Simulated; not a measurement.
**NF3: shape, modes and thermochemistry**

What shape does NF3 take? The plan is to relax it, check the end point by its vibrations and derive ideal-gas thermochemistry.

Computed with an electronic-structure code, Gaussian basis. Level: RKS PBE0-D4/def2-TZVP.

The runs, in order: relaxation at PBE0-D4/def2-TZVP; harmonic vibrations at the same level.

1 further run of the same task is left out (set aside as unsound or not needed).

## 1. The system as given

SMILES `FN(F)F`, 4 atoms, charge 0, spin multiplicity 1.

Atoms are counted from 1 here; the program's logs count them from 0.

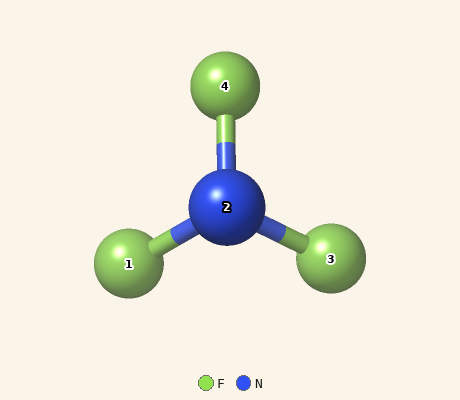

The starting geometry (fluorine green, nitrogen blue); atoms are numbered from 1 in the order of the file.

As a file:

```mol
F3N
  3D, bonds by distance, orders not assigned

  4  3  0  0  0  0  0  0  0  0999 V2000
    0.6230   -0.0006    1.0705 F   0  0
    0.3413   -0.0716   -0.2570 N   0  0
   -0.6358   -1.0143   -0.3181 F   0  0
   -0.3285    1.0865   -0.4953 F   0  0
  1  2  8  0
  2  3  8  0
  2  4  8  0
M  END
```

The start is a GFN2-xTB geometry.

## 2. Optimising with PBE0-D4/def2-TZVP

in.yaml

```yaml
crystal:
  periodic: [false, false, false]
  atoms:
    - {symbol: F, position_ang: [0.623050, -0.000560, 1.070480]}
    - {symbol: N, position_ang: [0.341300, -0.071640, -0.257040]}
    - {symbol: F, position_ang: [-0.635810, -1.014280, -0.318110]}
    - {symbol: F, position_ang: [-0.328540, 1.086490, -0.495330]}
basis:
  gaussian: {orbitals: def2-TZVP}
hamiltonian: {xc: pbe0, dispersion: d4}
relax: {f_tol: 0.005, max_steps: 150}
```

The run is started by

```
dft run in.yaml --threads 4 --pin off --events-out ev --progress --plain --max-ram 10444MiB
```

The runs that follow: Force constants and modes.

**Question.** What will the summary of the whole plan be? Wanted: point group; shift from the start; total energy; dispersion term; dipole moment; lowest, highest wavenumber; zero-point energy.

The runs gave:

| quantity | value |
| --- | --- |
| point group | C3v |
| steps | 3 |
| shift from the start (rms) | 0.011 Å |
| total energy | -9630.2844 eV |
| dispersion term | -29 meV |
| dipole moment | 0.13 D |
| lowest, highest wavenumber | 513, 1092 cm⁻¹ |
| zero-point energy | 28.1 kJ/mol |
| entropy at 298.15 K | 259.6 J/(mol K) |

**Reading.** The relaxed geometry lies 0.011 Å (rms) from the start. No mode is imaginary: a true minimum at this level. The stiffest mode, 1092 cm⁻¹, is an N–F stretch with bend. The largest Mulliken charge, +0.25 e, sits on N2.

**Sources of the measured values.**

NF₃ is a trigonal pyramid with three equivalent N–F single bonds and a lone pair on nitrogen. Reference works give the bond length as 1.371 Å [4], 1.37 Å [5] and 1.36 ± 0.02 Å [6], and the F–N–F angle as 102.1° [5], 102.3° [7] and 102.5 ± 1.5° [6]. These compiled geometries are a guide rather than a fine test.

The compiled rotational constants are more precise: B₀ = 0.356282 cm⁻¹ for the ¹⁴N species [9], and 10680.96 MHz perpendicular to the symmetry axis, from rotational spectroscopy [10]. After conversion of units they agree to about one part in 10⁵. A bond length of 1.371 Å with an angle of 102.1° reproduces them to about 0.1%, whereas 1.36 Å with 102.5° gives a constant more than 1% too large, though still within the uncertainty of that bond length.

Two compiled fundamentals belong to the N–F stretches: ν₁, the symmetric one, at 1032 cm⁻¹ and ν₃, the degenerate one, at 905 cm⁻¹ [13].

The mean N–F bond energy is compiled as 66.7 kcal/mol [8]. Removing the first fluorine, NF₃ → NF₂ + F, takes 58.4 ± 4.4 kcal/mol [3], a different quantity. This was derived through a thermochemical cycle from the N₂F₄ dissociation enthalpy, measured by mass spectrometry, and literature formation enthalpies, among them −29.7 ± 1.8 kcal/mol for NF₃, quoted from earlier work [3].

For the formation enthalpy of the gas, reference works give a standard value of −132.1 kJ/mol [1], about −32 kcal/mol, and −30.06 ± 0.3 kcal/mol for the ideal gas at 0 K [2]. The gap between these two has the sign and rough size expected for warming from 0 K to room temperature. Putting the standard value into the cycle would raise the first dissociation energy by about 2 kcal/mol, well inside its uncertainty.

A static calculation should give harmonic stretching wavenumbers roughly 20 cm⁻¹ above the fundamentals, an equilibrium rotational constant slightly above B₀, and an atomisation energy larger by the zero-point energy, roughly 6 kcal/mol.

The compiled dipole moments are small and close together: 0.23 D [5], 0.235 D [11] and 0.24 D [12]. Reference works also give a ¹⁴N quadrupole coupling with a magnitude of 7.07 MHz in the gas [14] (the constant along the symmetry axis is negative) and an average ground-state dipole polarizability of 3.62 × 10⁻²⁴ cm³ [15]. The latter is a static value that likely includes a vibrational part, so a purely electronic polarizability should come out clearly lower. The compiled first ionisation energy, 13.2 eV [16], is an old value; the modern one is near 13 eV.

Sources

[1] a printed reference work, on standard thermodynamic data of inorganic substances
[2] a printed reference work, on enthalpies of formation of small gas molecules
[3] "Mass Spectrometric Study of NF2, NF3, N2F2, and N2F4" (1961, doi:10.6028/jres.065A.041)
[4] a printed reference work, on bond lengths, covalent radii and electronegativity differences
[5] a printed reference work, on dipole moments and bond data of small molecules
[6] a printed reference work, on bond lengths and angles of inorganic molecules
[7] a printed reference work, on bond angles and electron pair repulsion in molecules
[8] a printed reference work, on polar covalence and bond energies of gaseous halides
[9] a printed reference work, on rotational constants and geometries of four-atomic molecules
[10] a printed reference work, on rotational energy levels of symmetric rotor molecules
[11] a printed reference work, on permittivity and dipole moments of gases
[12] a printed reference work, on molecular shape and dipole moments of molecules
[13] a printed reference work, on rotational constants, vibrational frequencies and rotation barriers of molecules
[14] a printed reference work, on nuclear quadrupole resonance of inorganic compounds
[15] a printed reference work, on average electric dipole polarizabilities of molecules
[16] a printed reference work, on ionisation energies of atoms and small molecules

A printed reference work, data compilation reports, for the gas of F3N: vibrational band 905 cm⁻¹; vibrational band 1032 cm⁻¹; dipole moment 0.235 D.

CRC Handbook of Chemistry and Physics reports, for the gas of F3N at 298.15 K: entropy 260.8 J/mol/K.

Cost: 3 timed runs behind this (inputs of 4 atoms) took 0.8 to 21 s of wall time each, on 4 threads of Arm Neoverse N1. Among them: PBE0-D4/def2-TZVP relaxation, 4.4 s; PBE0-D4/def2-TZVP vibrational analysis, 21 s. Each time covers all that its run computed. The hosts were shared with other jobs. The program was a development build.
